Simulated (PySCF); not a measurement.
# AsH3 (arsine): r2SCAN/STO-3G

What is the energy change on altering one bond length of AsH3 (arsine) at r2SCAN/STO-3G? Input form: a Python script.

The results are computed with PySCF 2.14.0.

10 further runs of the same task are left out: 1 that didn't finish, 9 set aside as unsound or not needed.

**Experimental background.**

The values below, all compiled in reference works, refer to gaseous AsH₃ unless AsD₃ is named. The equilibrium As–H distance from microwave and infrared spectroscopy is 1.511 Å, with an equilibrium H–As–H angle of 92.1° [7]; this geometry is the direct counterpart of an optimised structure. Other compiled distances are 152 pm [6] and 1.5192 ± 0.002 Å, the latter being the lower end of a reported range [5]. Other values for the angle are 91.8° [8] and 91.6° [9]. A rotational constant of 3.723 cm⁻¹ is also listed [15], but it is an old value and lies below the usual B₀, near 3.75 cm⁻¹. The dipole moment is given as 0.22 D [13], which agrees with the usual value, and as 0.20 D [14], which is slightly low. The ⁷⁵As quadrupole coupling constant e²Qq is −160.1 ± 0.4 MHz in AsH₃ and −165.9 ± 0.4 MHz in AsD₃ [13]. Both are old values, and later work on AsH₃ gives a magnitude larger by roughly 2 to 3 MHz, well outside the quoted uncertainty.

The fundamentals of AsH₃ are listed as ν₁ = 2116, ν₂ = 905, ν₃ = 2123 and ν₄ = 1003 cm⁻¹ [13]. A second set, from infrared and Raman spectra of the gas, has ν₁ = 2122, ν₂ = 906 and ν₄ = 1005 cm⁻¹ [12]. For ν₁ the lower value is the closer to modern work, while both values of ν₄ are a few cm⁻¹ too high. For AsD₃ the fundamentals are ν₁ = 1523, ν₂ = 660, ν₃ = 1529 and ν₄ = 714 cm⁻¹ [13]. Anharmonicity matters most for the stretches: harmonic frequencies should lie above the observed ones by roughly 90 cm⁻¹ in AsH₃ and by about half as much in AsD₃. Ultraviolet photoelectron spectroscopy gives two sets of energies for ionisation from the 2a₁ orbital, which leaves the ion in its ²A₁ state. The adiabatic values are 9.89 ± 0.01 and 10.06 ± 0.03 eV, and the vertical ones 10.51 ± 0.01 and 10.58 ± 0.02 eV [11]. The adiabatic pair thus differs by 0.17 eV, far more than the stated uncertainties. For the ²E ion state the adiabatic and vertical energies are 11.9 ± 0.1 and 12.9 ± 0.1 eV [11]. The ultraviolet absorption of the neutral molecule has a maximum at 183 nm [10]. The enthalpy of formation from the elements at 298 K is 15.88 kcal/mol [1], also given as 15.9 kcal/mol [2]; at 0 K it is 17.70 kcal/mol [3]. The standard molar entropy at 298.15 K is 222.78 J/(mol K) [4]. The dissociation energy of the H₂As–H bond is listed as 319.2 kJ/mol [10], which is best read as a bond enthalpy near room temperature. A static well depth would be higher by roughly 20 kJ/mol, mainly because zero-point energy is lost when the bond breaks.

Sources

[1] a printed reference work, on standard thermochemical properties of inorganic compounds
[2] a printed reference work, on standard thermodynamic properties of elements and inorganic compounds
[3] a printed reference work, on standard thermochemical data for arsenic and barium compounds
[4] a printed reference work, on thermodynamic functions of common elements and compounds
[5] a printed reference work, on bonding and structure of organoarsenic and organoantimony compounds
[6] a printed reference work, on bonding and hybridisation in main-group hydrides
[7] a printed reference work, on gas-phase structures of small inorganic molecules
[8] a printed reference work, on bond lengths and angles of gas-phase molecules
[9] a printed reference work, on XH stretching frequencies of simple hydrides
[10] a printed reference work, on structure and properties of AH3 type molecules
[11] a printed reference work, on ultraviolet photoelectron ionization energies of small molecules
[12] a printed reference work, on spectroscopy and analysis of organoarsenic and related compounds
[13] a printed reference work, on properties of arsenic, antimony and bismuth trihydrides
[14] a printed reference work, on dipole moments and liquid properties of inorganic substances
[15] a printed reference work, on rotational constants and geometries of four-atomic molecules

This is context; the session makes no direct comparison.

## (1) The molecule

AsH3: 4 atoms, total charge 0, spin state singlet. SMILES: `[AsH3]`. Geometry: relaxed at PBE0-D4/def2-TZVP.

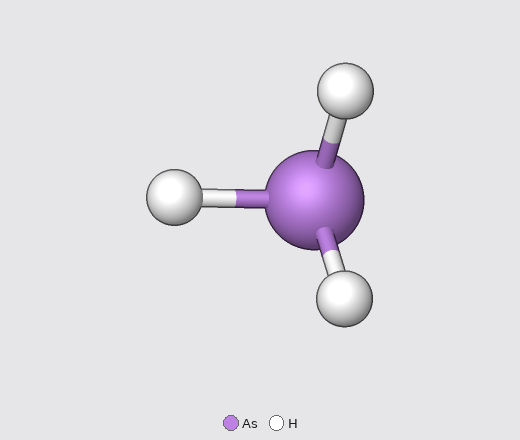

The structure, seen from a chosen angle (arsenic purple, hydrogen white).

## (2) A single-point energy at r2SCAN/STO-3G

Input file calc.py:

```python
# [AsH3]
from pyscf import gto, dft

mol = gto.Mole()
mol.atom = '''
As  -0.215800   0.487600  -0.346000
H    0.349900   0.630300   1.059400
H   -1.068000  -0.705500   0.061100
H    0.933900  -0.412500  -0.774500
'''
mol.max_memory = 1860
mol.basis = 'sto-3g'
mol.spin = 0
mol.verbose = 3
mol.build()

mf = dft.RKS(mol, xc='r2scan')
mf.grids.level = 5
mf.conv_tol = 1e-10
mf.kernel()
if not mf.converged:
    mf = mf.newton().run(mf.mo_coeff, mf.mo_occ)

e_tot = mf.e_tot
print('E(%s) = %.9f' % ('R2SCAN', e_tot))
```

On the command line:

```
$ OMP_NUM_THREADS=1 python calc.py
```

Standard output:

```text
converged SCF energy = -2212.44722072455
E(R2SCAN) = -2212.447220725
```

It took 2.3 s on 1 thread of Arm Neoverse V2, shared host; peak memory 0.2 GiB.

## (3) The distorted shape, same level

Input file calc.py:

```python
from pyscf import gto, dft

molecule = gto.M(
    atom=[
    ('As', (-0.790676, 0.937670, -0.131740)),
    ('H', (-0.224976, 1.080370, 1.273660)),
    ('H', (-1.642876, -0.255430, 0.275360)),
    ('H', (0.933900, -0.412500, -0.774500)),
],
    max_memory=1860,
    verbose=4,
    basis='sto-3g',
)

mf = dft.RKS(molecule, xc='r2scan')
mf.conv_tol = 1e-10
mf.grids.level = 5
mf.kernel()
if not mf.converged:
    mf = mf.newton().run(mf.mo_coeff, mf.mo_occ)

e_tot = mf.e_tot
print('E = %.10f Eh' % e_tot)
```

On the command line:

```
$ OMP_NUM_THREADS=1 python calc.py
```

Standard output:

```text
PySCF version 2.14.0

[INPUT] num. atoms = 4
[INPUT] num. electrons = 36
[INPUT] charge = 0
[INPUT] spin (= nelec alpha-beta = 2S) = 0
[INPUT] symmetry False subgroup None
[INPUT] Mole.unit = angstrom
[INPUT] Symbol           X                Y                Z      unit          X                Y                Z       unit  Magmom
[INPUT]  1 As    -0.790676000000   0.937670000000  -0.131740000000 AA   -1.494161093267   1.771939495221  -0.248952519650 Bohr   0.0
[INPUT]  2 H     -0.224976000000   1.080370000000   1.273660000000 AA   -0.425143024600   2.041603413196   2.406868575814 Bohr   0.0
[INPUT]  3 H     -1.642876000000  -0.255430000000   0.275360000000 AA   -3.104585696621  -0.482692743998   0.520354985660 Bohr   0.0
[INPUT]  4 H      0.933900000000  -0.412500000000  -0.774500000000 AA    1.764815227731  -0.779512026383  -1.463592883476 Bohr   0.0

nuclear repulsion = 31.2240704375006
number of shells = 11
number of NR pGTOs = 63
number of NR cGTOs = 21
basis = sto-3g
ecp = {}

******** <class 'pyscf.dft.rks.RKS'> ********
method = RKS
initial guess = minao
damping factor = 0
level_shift factor = 0
DIIS = <class 'pyscf.scf.diis.CDIIS'>
diis_start_cycle = 1
diis_space = 8
diis_damp = 0
SCF conv_tol = 1e-10
SCF conv_tol_grad = None
SCF max_cycles = 50
direct_scf = True
direct_scf_tol = 1e-13
XC library pyscf.dft.libxc version 7.0.0
    S. Lehtola, C. Steigemann, M. J.T. Oliveira, and M. A.L. Marques.,  SoftwareX 7, 1–5 (2018)
XC functionals = r2scan
    J. W. Furness, A. D. Kaplan, J. Ning, J. P. Perdew, and J. Sun.,  J. Phys. Chem. Lett. 11, 8208-8215 (2020)
    J. W. Furness, A. D. Kaplan, J. Ning, J. P. Perdew, and J. Sun.,  J. Phys. Chem. Lett. 11, 9248-9248 (2020)
    J. W. Furness, A. D. Kaplan, J. Ning, J. P. Perdew, and J. Sun.,  J. Phys. Chem. Lett. 11, 8208-8215 (2020)
    J. W. Furness, A. D. Kaplan, J. Ning, J. P. Perdew, and J. Sun.,  J. Phys. Chem. Lett. 11, 9248-9248 (2020)
radial grids:
    Treutler-Ahlrichs [JCP 102, 346 (1995); DOI:10.1063/1.469408] (M4) radial grids

becke partition: Becke, JCP 88, 2547 (1988); DOI:10.1063/1.454033
pruning grids: <function nwchem_prune>
grids dens level: 5
symmetrized grids: False
atomic radii adjust function: <function treutler_atomic_radii_adjust>
small_rho_cutoff = 0
Set gradient conv threshold to 1e-05
Initial guess from minao.
tot grids = 115360
init E= -2209.46956608386
  HOMO = -0.448783722355474  LUMO = -0.233763519378506  gap/eV = 5.85100
cycle= 1 E= -2212.0883448917  delta_E= -2.62  |g|= 0.592  |ddm|= 2.05
  HOMO = -0.0247493937941753  LUMO = 0.110801126979944  gap/eV = 3.68852
cycle= 2 E= -2211.87872506051  delta_E= 0.21  |g|= 0.639  |ddm|= 2.99
  HOMO = -0.139023658479291  LUMO = 0.0514205722692232  gap/eV = 5.18225
cycle= 3 E= -2212.28426500943  delta_E= -0.406  |g|= 0.254  |ddm|= 2.51
  HOMO = -0.151856571042212  LUMO = 0.0178030572396829  gap/eV = 4.61667
cycle= 4 E= -2212.33098495693  delta_E= -0.0467  |g|= 0.0766  |ddm|= 0.494
  HOMO = -0.152168874251687  LUMO = 0.0124505222973065  gap/eV = 4.47952
cycle= 5 E= -2212.3315218045  delta_E= -0.000537  |g|= 0.0661  |ddm|= 0.106
  HOMO = -0.153089148120541  LUMO = 0.00937880089461035  gap/eV = 4.42098
cycle= 6 E= -2212.3339164819  delta_E= -0.00239  |g|= 0.0295  |ddm|= 0.0811
  HOMO = -0.152450169239627  LUMO = 0.00877113812498703  gap/eV = 4.38706
cycle= 7 E= -2212.33443906407  delta_E= -0.000523  |g|= 0.0104  |ddm|= 0.0443
  HOMO = -0.152333078477706  LUMO = 0.00821413227915485  gap/eV = 4.36871
cycle= 8 E= -2212.33451090669  delta_E= -7.18e-05  |g|= 0.000576  |ddm|= 0.0239
  HOMO = -0.152330710205626  LUMO = 0.00824589617846511  gap/eV = 4.36951
cycle= 9 E= -2212.33451112674  delta_E= -2.2e-07  |g|= 1.31e-05  |ddm|= 0.0012
  HOMO = -0.152331302599993  LUMO = 0.00824621054403613  gap/eV = 4.36954
cycle= 10 E= -2212.33451112686  delta_E= -1.2e-10  |g|= 2.19e-07  |ddm|= 2.94e-05
  HOMO = -0.152331313218439  LUMO = 0.00824618893863188  gap/eV = 4.36954
cycle= 11 E= -2212.33451112685  delta_E= 3.64e-12  |g|= 8.53e-08  |ddm|= 6.83e-07
  HOMO = -0.152331322860737  LUMO = 0.00824620136136217  gap/eV = 4.36954
Extra cycle  E= -2212.33451112686  delta_E= -6.37e-12  |g|= 2.56e-07  |ddm|= 7.68e-07
converged SCF energy = -2212.33451112686
E = -2212.3345111269 Eh
```

It took 3.3 s on 1 thread of Arm Neoverse V2, shared host; peak memory 0.2 GiB.

## (4) Results

At r2SCAN/STO-3G:

| quantity | value |
| --- | --- |
| first shape: total energy | -2212.44722 Eh |
| first shape: dipole moment | 1.06 D |
| first shape: HOMO energy | -4.16 eV |
| first shape: LUMO energy | 5.38 eV |
| first shape: HOMO–LUMO gap | 9.55 eV |
| distorted shape: total energy | -2212.33451 Eh |
| distorted shape: dipole moment | 0.97 D |
| distorted shape: HOMO energy | -4.15 eV |
| distorted shape: LUMO energy | 0.22 eV |
| distorted shape: HOMO–LUMO gap | 4.37 eV |
| energy change with the As1–H4 bond stretched from 1.522 to 2.283 Å | 3.067 eV |

**Reading.** With the As1–H4 bond stretched from 1.522 to 2.283 Å the energy rises by 3.07 eV (296 kJ/mol). The first shape isn't relaxed at this level, so the change isn't measured from a minimum. The minimal basis adds a large error of its own. Mulliken charges (first shape) run from -0.06 on H2 to +0.19 on As1.
